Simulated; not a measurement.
# KCl: spectra, masses and deformation potentials

What do the bands imply for light and for carriers? Levels are solved on a fine mesh after the ground state. Runs: cell and atoms relaxed (PAW); reference run (PAW); unstrained (PAW); all lengths changed by -0.5 % (PAW); all lengths changed by +0.5 % (PAW); z strained by -0.5 %, x and y held (PAW); z strained by +0.5 %, x and y held (PAW); equal xy, yz and zx engineering shears of -0.5 % (PAW); equal xy, yz and zx engineering shears of +0.5 % (PAW); atom 1 moved by (0.010, 0.010, 0.010) Å (PAW); atom 1 moved by (-0.010, -0.010, -0.010) Å (PAW).

Computed with an electronic-structure code (DFT r²SCAN, frozen-core PAW, scalar-relativistic unless said, unless a step's input says otherwise).

2 further runs of the same task are left out: 2 that didn't finish.

**What was measured.**

From a printed reference work, monograph, for a bulk crystal of KCl: band gap 8.68 eV.

The runs below are set against these values where they give the same quantity.

### Step 1. The starting structure

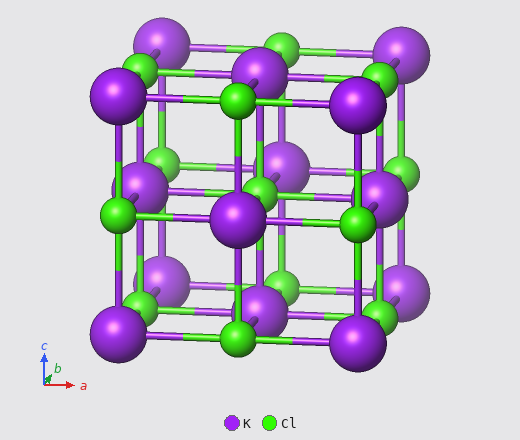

The starting structure, seen slightly off an axis (potassium purple, chlorine green). Atoms on the faces are drawn again on the opposite ones. The cell drawn here is the conventional one.

Structure file:

```xyz
2
Lattice="0.0000 3.1465 3.1465 3.1465 0.0000 3.1465 3.1465 3.1465 0.0000" Properties=species:S:1:pos:R:3 pbc="T T T"
K     0.0000    0.0000    0.0000
Cl    3.1465    3.1465    3.1465
```

Cartesian axes are those of the input's lattice vectors. The structure goes back to a database entry.

### Step 2. Cell and atoms relaxed, PAW

Contents of input.yaml:

```yaml
crystal:
  lattice:
    - [0.0, 3.14647, 3.14647]
    - [3.14647, 0.0, 3.14647]
    - [3.14647, 3.14647, 0.0]
  atoms:
    - { symbol: K, position: [0.0, 0.0, 0.0] }
    - { symbol: Cl, position: [0.5, 0.5, 0.5] }
kpoints:
  mp_grid: { grid: [10, 10, 10] }
scf:
  occupations: { method: fermi_dirac, width: 0.1 }
hamiltonian:
  xc: r2scan
  pseudopotentials: { kind: paw }
relax:
  f_tol: 0.002
  max_steps: 80
  cell: {}
output:
  forces: true
  stress: true
  write_density: true
  write_potential: true
  elf: true
  volumetric_format: npy
```

Started as:

```
$ dft run input.yaml --threads 1 --pin off --max-ram 3072MiB --backend cpu --events-out ev --progress --plain --runs-dir out
```

The log of the run, shortened:

```text
[...]
Pseudopotentials: kind: paw
Pseudopotential: K, paw, valence charge 9, recommended cutoff 500 eV (meta_gga), K.paw
Pseudopotential: Cl, paw, valence charge 7, recommended cutoff 500 eV (meta_gga), Cl.paw
Functional definition: r2SCAN
[...]
Crystal: 2 atoms, lattice volume = 62.302 Å³
Basis set: ecut = 500 eV, 1591 PW (Γ), exchange–correlation on 144×144×144 points (64 copies of the dense FFT grid, shifted against one another)
Bands: 12, of which v1, the nominal top of the filled ones, is band 8 counted from 1 (7 counted from 0)
Symmetry: 48 space group operations
Space group: Fm-3m (ITA 225), of the structure as read, at distance tolerance 4.0e-5 Å
k-points: 47 of 1000
[...]
       -0.000000       0.001170       0.000000
       -0.000000       0.000000       0.001170
  P = ⅓ Tr σ = 0.0012 GPa (0.012 kbar)
--- Band table (eV; the first three rows and the last of 47) ---
  k-point 0: bands = ["-27.7615", "-12.2287", "-10.4525", "-10.4525", "-10.4525", "0.4340", "0.4340", "0.4340", "6.2598", "9.4478", "9.4478", "9.4478"]
[...]
--- Relaxed structure (1 steps of the walk, 1 accepted, 1 SCFs on fresh bases) ---
  F+E_penalty+E_count = -2630.47311552 eV   max|allowed force component| = 3.537e-29 eV/Å   (the final SCF, on the basis selected at the relaxed cell)
  cell:  # Å, volume = 62.3018 Å³
    - [0.0, 3.14647, 3.14647]
    - [3.14647, 0.0, 3.14647]
    - [3.14647, 3.14647, 0.0]
  atoms:
    - { symbol: K, position: [0.0, 0.0, 0.0] }
    - { symbol: Cl, position: [0.49999999999999994, 0.49999999999999994, 0.49999999999999994] }
```

Wall time 11 s (1 thread of Arm Neoverse V2, shared host); peak memory 0.54 GiB.

The steps of the relaxation:

| step | energy from step 1 (eV/cell) | largest force component (eV/Å) | pressure (GPa) | volume (Å³) |
| --- | --- | --- | --- | --- |
| 1 | 0.0000 | 0.0000 | 0.00 | 62.30 |
| 2 | 0.0000 | 0.0000 | 0.00 | 62.30 |

Step 1 is the start. Step 2 repeats the geometry before on a plane-wave basis chosen anew for that cell, so the energy can jump there without any move; the table keeps such jumps.

| input's cell | before | after | change |
| --- | --- | --- | --- |
| a (Å) | 4.450 | 4.450 | +0.0 % |
| b (Å) | 4.450 | 4.450 | +0.0 % |
| c (Å) | 4.450 | 4.450 | +0.0 % |
| volume (Å³/atom) | 31.15 | 31.15 | +0.0 % |

### Step 3. Reference run, fine mesh, PAW

Contents of input.yaml:

```yaml
crystal:
  lattice:
    - [0.0, 3.14647, 3.14647]
    - [3.14647, 0.0, 3.14647]
    - [3.14647, 3.14647, 0.0]
  atoms:
    - { symbol: K, position: [0.0, 0.0, 0.0] }
    - { symbol: Cl, position: [0.5, 0.5, 0.5] }
kpoints:
  mp_grid: { grid: [6, 6, 6] }
scf:
  occupations: { method: fixed }
hamiltonian:
  xc: r2scan
  pseudopotentials: { kind: paw }
output:
  forces: true
  stress: true
  eigenvalues: true
  eigenstates:
    nscf_kmesh: { grid: [12, 12, 12] }
    de_dk: true
    e_range: [-9, 15.82575887825]
  optics:
    e_range: [0, 30]
    de: 0.2
    sigma: 0.1
    bands: { spectra_wanted_up_to: 30 }
    nscf_kmesh: { grid: [12, 12, 12] }
checkpoint:
  write: ck
  write_wavefunctions: false
```

Started as:

```
$ dft run input.yaml --threads 1 --pin off --max-ram 3072MiB --backend cpu --events-out ev --progress --plain --runs-dir out
```

The log of the run:

```text
Engine: dft
[... 4 set-up lines as earlier in the session ...]
  parameter k0 = 0.174
  parameter k1 = 0.065
  parameter a1 = 4.9479
  exchange = r2scan_x(k0 = k0, k1 = k1, a1 = a1)
  correlation = r2scan_c
Crystal: 2 atoms, lattice volume = 62.302 Å³
Basis set: ecut = 500 eV, 1591 PW (Γ), exchange–correlation on 144×144×144 points (64 copies of the dense FFT grid, shifted against one another)
Bands: 12, of which v1, the nominal top of the filled ones, is band 8 counted from 1 (7 counted from 0)
[... 2 set-up lines as earlier in the session ...]
k-points: 16 of 216
Non-local potential: K, projectors of the file, l = 0: 3, l = 1: 2, l = 2: 2
Non-local potential: Cl, projectors of the file, l = 0: 2, l = 1: 2, l = 2: 2
PAW form: soft (Blöchl's): semilocal exchange-correlation on the pseudo side does not see the compensation charge
PAW frozen core: K, regenerated for the run's functional (the file was generated under x = pbe(κ = 0.804, μ = 0.2195149727645171), c = pbe(β = 0.06672455060314922))
PAW frozen core: Cl, regenerated for the run's functional (the file was generated under x = pbe(κ = 0.804, μ = 0.2195149727645171), c = pbe(β = 0.06672455060314922))
PAW one-centre angular grid: K, 302 points (default); XC on 160 Gauss nodes
PAW one-centre angular grid: Cl, 302 points (default); XC on 160 Gauss nodes
Initial density: superposition of atomic densities (neutral atoms: chi_scale 0, normalization atom), corrected by the library's trained network
Initial wavefunctions: pseudopotential atomic-orbital guess
Functional: x = r2scan, c = r2scan; τ floored in thin density (d = 2e-4 eV/Å³)
SCF iter   1: F=—  HF=-2630.455089 eV  |F-HF|=—  |Δ(HF+E_count)|=         —  Δρ=3.87e-3  dr2=4.94e-3  dr2_τ=1.48e-3  ethr=1.77e-3  ⟨swp⟩=4.6  Hψ=1047  notcnv=0  defer=21
preconditioner: auto → none  [insulator: Δε(μ)=5.877 eV  Ē_g=16.204 eV  n_scr=14 (ndim 8)  ℏωp=17.6 eV  f_vac=0.092  ε∞_Penn≈2.2]
SCF iter   2: F=—  HF=-2630.472991 eV  |F-HF|=—  |Δ(HF+E_count)|=   1.79e-2  Δρ=1.60e-3  dr2=6.08e-4  dr2_τ=6.34e-5  ethr=3.09e-5  ⟨swp⟩=3.0  Hψ=502  notcnv=0  defer=30
SCF iter   3: F=—  HF=-2630.473099 eV  |F-HF|=—  |Δ(HF+E_count)|=   1.08e-4  Δρ=3.65e-4  dr2=2.67e-5  dr2_τ=5.11e-6  ethr=3.80e-6  ⟨swp⟩=3.1  Hψ=329  notcnv=0  defer=30
SCF iter   4: F=—  HF=-2630.473114 eV  |F-HF|=—  |Δ(HF+E_count)|=   1.47e-5  Δρ=3.87e-5  dr2=5.16e-7  dr2_τ=3.54e-7  ethr=1.67e-7  ⟨swp⟩=3.0  Hψ=350  notcnv=0  defer=23
SCF iter   5: F=—  HF=-2630.473115 eV  |F-HF|=—  |Δ(HF+E_count)|=   4.04e-7  Δρ=7.50e-6  dr2=2.01e-8  dr2_τ=4.66e-9  ethr=3.22e-9  ⟨swp⟩=2.0  Hψ=304  notcnv=0  defer=2
SCF iter   6: F=—  HF=-2630.473115 eV  |F-HF|=—  |Δ(HF+E_count)|=   2.24e-8  Δρ=2.33e-6  dr2=2.97e-9  dr2_τ=3.56e-10  ethr=1.26e-10  ⟨swp⟩=2.0  Hψ=304  notcnv=0  defer=2
SCF iter   7: F=—  HF=-2630.473115 eV  |F-HF|=—  |Δ(HF+E_count)|=  6.21e-10  Δρ=3.14e-7  dr2=3.86e-11  dr2_τ=4.87e-12  ethr=1.86e-11  ⟨swp⟩=2.0  Hψ=300  notcnv=0  defer=2
SCF iter   8: F=-2630.473115 eV  HF=-2630.473115 eV  |F-HF|=9.09e-13  |Δ(HF+E_count)|=  5.46e-12  Δρ=3.48e-8  dr2=5.23e-13  dr2_τ=6.89e-14  ethr=1.00e-12  ⟨swp⟩=7.1  Hψ=1168  notcnv=0
SCF 1 converged in 8 iterations: F = -2630.473115 eV  dr2 = 5.23e-13
NSCF: frozen V_eff on 72 k-points
Optics k sum: 0 of 72 k-points
[...]
NSCF: frozen V_eff on 1 k-points
NSCF: frozen V_eff on 72 k-points
output.optics: what the bands over the 53 summed would add to eps1, eps2 and the energy-loss function is held between a lower and an upper bound (6 Lanczos steps). eps1, eps2 and their loss function (loss_summed_bands) are given on every row as the summed bands alone make them. Along an axis, on a row where the two bounds hold the loss function to about 1 % of the greater of itself and 0.5 % of |1/eps|, its cell (loss_completed) is given, with the completed eps1 and eps2 that it is formed of (a cell that is left empty reads nan in the table and null in the record). The two bounds hold it so along every axis on all 151 rows up to 30.000 eV. The run works to bound the rows up to 30.000 eV and no higher ones: a peak of the loss function over that energy may be left empty with no warning. To have the run work for it, set output.optics.bands.spectra_wanted_up_to to a higher energy. perfect_screening_sum, loss_f_sum_n_eff and, beside carriers, perfect_screening_limit are those of loss_summed_bands: over the bounded function the two sums would run over rows that are not all bounded, and lack what the bands left out lay past the top of the energy grid. Bounded is said of the bands left out alone, which are those that the basis at basis.ecutwfc holds: it says nothing of that cutoff, of the k-point mesh, of what the sum inside its cells errs by (eps2_relative_error), of the factors of all_electron_strengths, nor of how far the SCF is converged. The bands left out are taken at the k-points, and what their mean over the points' cells stands off that by is in neither bound: the run's estimate of it, which the test of a row counts in, is 0.01 % of |eps| at the most among the values given; where the mean stood off by over 0.5 % the points' spread read 0.1 to 3 times that
SCF converged after 8 iterations
Free energy (F): -2630.473115 eV
Harris-Foulkes:  -2630.473115 eV  (|F-HF|=9.09e-13)
Internal energy: -2630.473115 eV  (E = F + TS)
E sigma→0 (E₀):  -2630.473115 eV
Fermi energy:    0.434040 eV
--- Per-component energies (eV) ---
  E_band       = -142.736900
  E_kinetic    = 415.666591
  E_local      = -833.670999  (includes V_loc(G=0)·N_el)
  E_nonlocal   = 40.797793
  E_hartree    = 279.408779
  E_xc         = -238.876149
  E_vxc        = -322.311126  (∫ρ·V_xc dr)
  E_paw        = -1454.445927  (= ΣΔE_a)
  E_vpaw       = -20.489297  (= ΣTr[D̂ρ^β])
  E_aug_tail   = 0.000035  (compensation charges beyond the density's cutoff)
  E_vtau       = 18.452553  (kinetic-family band-sum trace: ∫τ·v_τ [+ j·A + Jᵃ·Aᵃ] dr)
  E_ewald      = -839.020646
  E_core_change = -0.332592  (= ΣΔE_core)
  E_smearing   = -0.000000  (= −TS)
  E_closure    = 0.000000  (closes the sum)
  Σ components = -2630.473115   (vs F -2630.473115, Δ=0.00e0)
--- Forces (eV/Å), atoms counted from 1 ---
  atom   1  K     -0.00000000     0.00000000     0.00000000
  atom   2  Cl     0.00000000    -0.00000000    -0.00000000
  max |Σ_I F_I| component: 1.18e-29 eV/Å
--- Stress (GPa, compression-positive) ---
        0.001196       0.000000      -0.000000
       -0.000000       0.001196       0.000000
       -0.000000       0.000000       0.001196
  P = ⅓ Tr σ = 0.0012 GPa (0.012 kbar)
--- Band table (eV; the first three rows and the last of 16) ---
  k-point 0: bands = ["-27.7615", "-12.2287", "-10.4525", "-10.4525", "-10.4525", "0.4340", "0.4340", "0.4340", "6.2598", "9.4478", "9.4478", "9.4478"]
  k-point 1: bands = ["-27.7589", "-12.2708", "-10.4546", "-10.4546", "-10.3958", "0.1272", "0.3492", "0.3492", "6.8948", "9.2312", "9.8048", "9.8048"]
  k-point 2: bands = ["-27.7536", "-12.3486", "-10.4587", "-10.4587", "-10.2882", "-0.3881", "0.1879", "0.1879", "8.0880", "9.2940", "10.7773", "10.7773"]
  k-point 15: bands = ["-27.7479", "-12.1912", "-10.5725", "-10.5295", "-10.4067", "-0.1435", "0.0146", "0.0731", "8.2024", "9.9343", "10.3724", "11.4749"]
--- Fermi surface from the table of eigenstates not read: on its mesh, or on one of the eight of every second point, the electrons fill whole bands (an insulator's do; a metal wants a denser output.eigenstates.nscf_kmesh) ---
```

It took 62 s on 1 thread of Arm Neoverse V2, shared host; peak memory 1 GiB.

Dielectric function (mesh 12×12×12, lines of 0.1 eV; smoothed further over energy, so single values depart from the program's file; independent particles, no excitons); n, R and the loss function are for light polarised along x:

| E (eV) | Re εxx | Im εxx | n | R | loss |
| --- | --- | --- | --- | --- | --- |
| 1.0 | 2.44 | 0.00 | 1.56 | 0.048 | 0.000 |
| 2.2 | 2.50 | 0.00 | 1.58 | 0.051 | 0.000 |
| 3.4 | 2.60 | 0.00 | 1.61 | 0.055 | 0.000 |
| 4.6 | 2.81 | 0.00 | 1.68 | 0.064 | 0.000 |
| 5.8 | 3.41 | 0.05 | 1.85 | 0.089 | 0.004 |
| 7.0 | 3.91 | 0.67 | 1.98 | 0.112 | 0.043 |
| 8.2 | 3.88 | 3.06 | 2.10 | 0.172 | 0.125 |
| 9.4 | 1.36 | 1.92 | 1.36 | 0.103 | 0.346 |
| 10.6 | 3.60 | 2.17 | 1.98 | 0.137 | 0.123 |
| 11.8 | -0.34 | 2.85 | 1.12 | 0.265 | 0.346 |
| 13.0 | 0.50 | 0.61 | 0.80 | 0.054 | 0.987 |
| 14.2 | 1.09 | 1.14 | 1.15 | 0.055 | 0.460 |
| 15.4 | 1.10 | 0.32 | 1.06 | 0.006 | 0.241 |
| 16.6 | 1.13 | 2.26 | 1.35 | 0.132 | 0.354 |
| 17.8 | 0.62 | 0.61 | 0.86 | 0.040 | 0.808 |
| 19.0 | 1.14 | 0.88 | 1.13 | 0.036 | 0.425 |
| 20.2 | 0.85 | 0.71 | 0.99 | 0.031 | 0.579 |
| 21.4 | 1.86 | 1.52 | 1.46 | 0.076 | 0.263 |
| 22.6 | -0.16 | 1.49 | 0.82 | 0.209 | 0.663 |
| 23.8 | -0.61 | 1.32 | 0.65 | 0.307 | 0.626 |
| 25.0 | -0.21 | 0.73 | 0.52 | 0.253 | 1.269 |
| 26.2 | 0.22 | 0.13 | 0.49 | 0.125 | 1.981 |
| 27.4 | 0.12 | 0.22 | 0.43 | 0.189 | 3.585 |
| 28.6 | 0.36 | 0.07 | 0.60 | 0.064 | 0.511 |
| 29.8 | 0.54 | 0.06 | 0.73 | 0.024 | 0.211 |

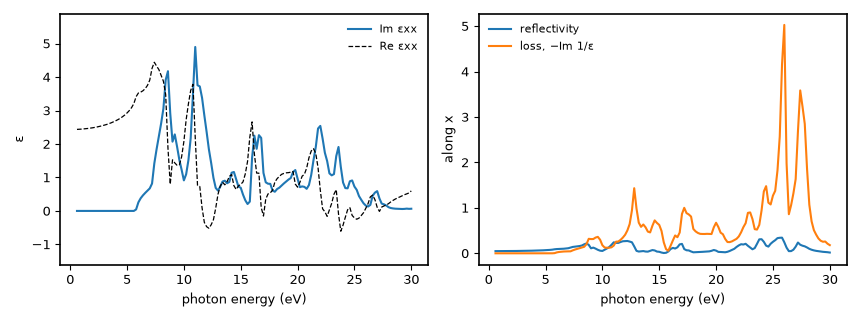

Dielectric function, reflectivity and loss function (mesh 12×12×12, lines of 0.1 eV).

On the fine mesh the gap is 5.826 eV and the least direct gap 5.826 eV.

### Step 4. Reference run, band extrema, PAW

Contents of input.yaml:

```yaml
crystal:
  lattice:
    - [0.0, 3.14647, 3.14647]
    - [3.14647, 0.0, 3.14647]
    - [3.14647, 3.14647, 0.0]
  atoms:
    - { symbol: K, position: [0.0, 0.0, 0.0] }
    - { symbol: Cl, position: [0.5, 0.5, 0.5] }
kpoints:
  mp_grid: { grid: [6, 6, 6] }
scf:
  occupations: { method: fixed }
hamiltonian:
  xc: r2scan
  pseudopotentials: { kind: paw }
output:
  eigenstates:
    kpoints:
      - [0.0, 0.0, 0.0]
      - [0.0, 0.002503881, 0.002503881]
      - [0.0, 0.005007763, 0.005007763]
      - [0.0, 0.010015525, 0.010015525]
      - [0.002503881, 0.0, 0.002503881]
      - [0.005007763, 0.0, 0.005007763]
      - [0.010015525, 0.0, 0.010015525]
      - [0.002503881, 0.002503881, 0.0]
      - [0.005007763, 0.005007763, 0.0]
      - [0.010015525, 0.010015525, 0.0]
      - [0.001770511, 0.001770511, 0.003541023]
      - [0.003541023, 0.003541023, 0.007082046]
      - [0.007082046, 0.007082046, 0.014164091]
      - [0.002891233, 0.002891233, 0.002891233]
      - [0.005782466, 0.005782466, 0.005782466]
      - [0.011564932, 0.011564932, 0.011564932]
      - [-0.001022205, -0.001022205, 0.00204441]
      - [-0.00204441, -0.00204441, 0.004088821]
      - [-0.004088821, -0.004088821, 0.008177642]
      - [0.0, 0.0, 0.0]
      - [0.0, 0.002503881, 0.002503881]
      - [0.0, 0.005007763, 0.005007763]
      - [0.0, 0.010015525, 0.010015525]
      - [0.002503881, 0.0, 0.002503881]
      - [0.005007763, 0.0, 0.005007763]
      - [0.010015525, 0.0, 0.010015525]
      - [0.002503881, 0.002503881, 0.0]
      - [0.005007763, 0.005007763, 0.0]
      - [0.010015525, 0.010015525, 0.0]
      - [0.001770511, 0.001770511, 0.003541023]
      - [0.003541023, 0.003541023, 0.007082046]
      - [0.007082046, 0.007082046, 0.014164091]
      - [0.002891233, 0.002891233, 0.002891233]
      - [0.005782466, 0.005782466, 0.005782466]
      - [0.011564932, 0.011564932, 0.011564932]
      - [-0.001022205, -0.001022205, 0.00204441]
      - [-0.00204441, -0.00204441, 0.004088821]
      - [-0.004088821, -0.004088821, 0.008177642]
    de_dk: true
    e_range: [-3, 8.825754047725]
checkpoint:
  read: ck
```

Started as:

```
$ dft run input.yaml --threads 1 --pin off --max-ram 3072MiB --backend cpu --events-out ev --progress --plain --runs-dir out
```

The log of the run:

```text
[... 10 set-up lines as earlier in the session ...]
Crystal: 2 atoms, lattice volume = 62.302 Å³
Basis set: ecut = 500 eV, 1591 PW (Γ), exchange–correlation on 144×144×144 points (64 copies of the dense FFT grid, shifted against one another)
Bands: 12, of which v1, the nominal top of the filled ones, is band 8 counted from 1 (7 counted from 0)
[... 2 set-up lines as earlier in the session ...]
k-points: 16 of 216
[... 7 set-up lines as earlier in the session ...]
Initial density: read from a saved state, or passed on in memory by an earlier SCF of this step, an earlier step, the calling program or the single point that the run made first
Stability of the state it starts from, as read at its close in the unpolarized treatment: not read negative (Ritz values of 1 − χ₀K, real part plus size of imaginary part, from 0.92 to 1.0, by its mixing steps under the symmetry group of the SCF that read it)
[... 2 set-up lines as earlier in the session ...]
iter 1 solved again at ethr=2.40e-7 eV; its pass at ethr=3.10e-3 eV (dr2=3.83e-5 eV) is discarded
SCF iter   1: F=—  HF=-2630.473112 eV  |F-HF|=—  |Δ(HF+E_count)|=         —  Δρ=7.60e-7  dr2=2.95e-10  dr2_τ=2.95e-11  ethr=2.40e-7  ⟨swp⟩=3.0  Hψ=1565  notcnv=0  defer=29
eigensolver tolerance schedule: the retry pair's looser diagonalisation over-reported the residual by 129793.63 of it (diagonalisation noise at an unbounded share of the residual, at the tolerance the schedule requests for it); recorded, not acted on — ethr = c·dr2/N_el stays at c = 1.0e-1
preconditioner: auto → none  [insulator: Δε(μ)=5.826 eV  Ē_g=16.156 eV  n_scr=14 (ndim 8)  ℏωp=17.6 eV  f_vac=0.091  ε∞_Penn≈2.2]
SCF iter   2: F=—  HF=-2630.473115 eV  |F-HF|=—  |Δ(HF+E_count)|=   2.16e-6  Δρ=6.20e-7  dr2=2.73e-10  dr2_τ=4.73e-11  ethr=1.85e-12  ⟨swp⟩=3.1  Hψ=462  notcnv=0  defer=22
SCF iter   3: F=—  HF=-2630.473115 eV  |F-HF|=—  |Δ(HF+E_count)|=  6.50e-11  Δρ=3.07e-7  dr2=5.83e-11  dr2_τ=5.45e-12  ethr=1.71e-12  ⟨swp⟩=2.0  Hψ=255  notcnv=0  defer=22
SCF iter   4: F=—  HF=-2630.473115 eV  |F-HF|=—  |Δ(HF+E_count)|=  1.32e-11  Δρ=1.55e-7  dr2=1.23e-11  dr2_τ=1.25e-12  ethr=1.00e-12  ⟨swp⟩=1.0  Hψ=192  notcnv=0  defer=22
SCF iter   5: F=-2630.473115 eV  HF=-2630.473115 eV  |F-HF|=3.18e-12  |Δ(HF+E_count)|=  9.09e-13  Δρ=1.24e-7  dr2=8.00e-12  dr2_τ=8.22e-13  ethr=1.00e-12  ⟨swp⟩=5.1  Hψ=802  notcnv=0
SCF 1 converged in 5 iterations: F = -2630.473115 eV  dr2 = 8.00e-12
NSCF: frozen V_eff on 38 k-points
SCF converged after 5 iterations
Free energy (F): -2630.473115 eV
Harris-Foulkes:  -2630.473115 eV  (|F-HF|=3.18e-12)
Internal energy: -2630.473115 eV  (E = F + TS)
E sigma→0 (E₀):  -2630.473115 eV
Fermi energy:    0.434043 eV
--- Per-component energies (eV) ---
  E_band       = -142.736883
  E_kinetic    = 415.666565
  E_local      = -833.670954  (includes V_loc(G=0)·N_el)
  E_nonlocal   = 40.797787
  E_hartree    = 279.408756
  E_xc         = -238.876139
  E_vxc        = -322.311110  (∫ρ·V_xc dr)
  E_paw        = -1454.445927  (= ΣΔE_a)
  E_vpaw       = -20.489296  (= ΣTr[D̂ρ^β])
  E_aug_tail   = 0.000035  (compensation charges beyond the density's cutoff)
  E_vtau       = 18.452552  (kinetic-family band-sum trace: ∫τ·v_τ [+ j·A + Jᵃ·Aᵃ] dr)
  E_ewald      = -839.020646
  E_core_change = -0.332592  (= ΣΔE_core)
  E_smearing   = -0.000000  (= −TS)
  E_closure    = -0.000000  (closes the sum)
  Σ components = -2630.473115   (vs F -2630.473115, Δ=0.00e0)
--- Band table (eV; the first three rows and the last of 16) ---
  k-point 0: bands = ["-27.7615", "-12.2287", "-10.4525", "-10.4525", "-10.4525", "0.4340", "0.4340", "0.4340", "6.2598", "9.4478", "9.4478", "9.4478"]
  k-point 1: bands = ["-27.7589", "-12.2708", "-10.4546", "-10.4546", "-10.3958", "0.1272", "0.3492", "0.3492", "6.8948", "9.2312", "9.8048", "9.8048"]
  k-point 2: bands = ["-27.7536", "-12.3486", "-10.4587", "-10.4587", "-10.2882", "-0.3881", "0.1879", "0.1879", "8.0880", "9.2940", "10.7773", "10.7773"]
  k-point 15: bands = ["-27.7479", "-12.1912", "-10.5725", "-10.5295", "-10.4067", "-0.1435", "0.0146", "0.0731", "8.2024", "9.9343", "10.3724", "11.4749"]
```

It took 3.9 s on 1 thread of Arm Neoverse V2, shared host; peak memory 0.4 GiB.

Band extrema and masses (electron masses, negative for holes; branches count from the edge):

| side | k | valleys | level (eV) | direction | branch | mass |
| --- | --- | --- | --- | --- | --- | --- |
| conduction | Γ | 1 | 5.826 | 100 | 1 | 0.447 |
| conduction | Γ | 1 | 5.826 | 010 | 1 | 0.447 |
| conduction | Γ | 1 | 5.826 | 001 | 1 | 0.447 |
| conduction | Γ | 1 | 5.826 | 110 | 1 | 0.447 |
| conduction | Γ | 1 | 5.826 | 111 | 1 | 0.447 |
| valence | Γ | 1 | 0.000 | 100 | 1 | -5.118 |
| valence | Γ | 1 | 0.000 | 100 | 2 | -5.118 |
| valence | Γ | 1 | 0.000 | 100 | 3 | -0.740 |
| valence | Γ | 1 | 0.000 | 010 | 1 | -5.118 |
| valence | Γ | 1 | 0.000 | 010 | 2 | -5.118 |
| valence | Γ | 1 | 0.000 | 010 | 3 | -0.740 |
| valence | Γ | 1 | 0.000 | 001 | 1 | -5.118 |
| valence | Γ | 1 | 0.000 | 001 | 2 | -5.118 |
| valence | Γ | 1 | 0.000 | 001 | 3 | -0.740 |
| valence | Γ | 1 | 0.000 | 110 | 1 | -5.118 |
| valence | Γ | 1 | 0.000 | 110 | 2 | -2.847 |
| valence | Γ | 1 | 0.000 | 110 | 3 | -0.836 |
| valence | Γ | 1 | 0.000 | 111 | 1 | -3.341 |
| valence | Γ | 1 | 0.000 | 111 | 2 | -3.341 |
| valence | Γ | 1 | 0.000 | 111 | 3 | -0.874 |

(Continued in part 2 of 2.)
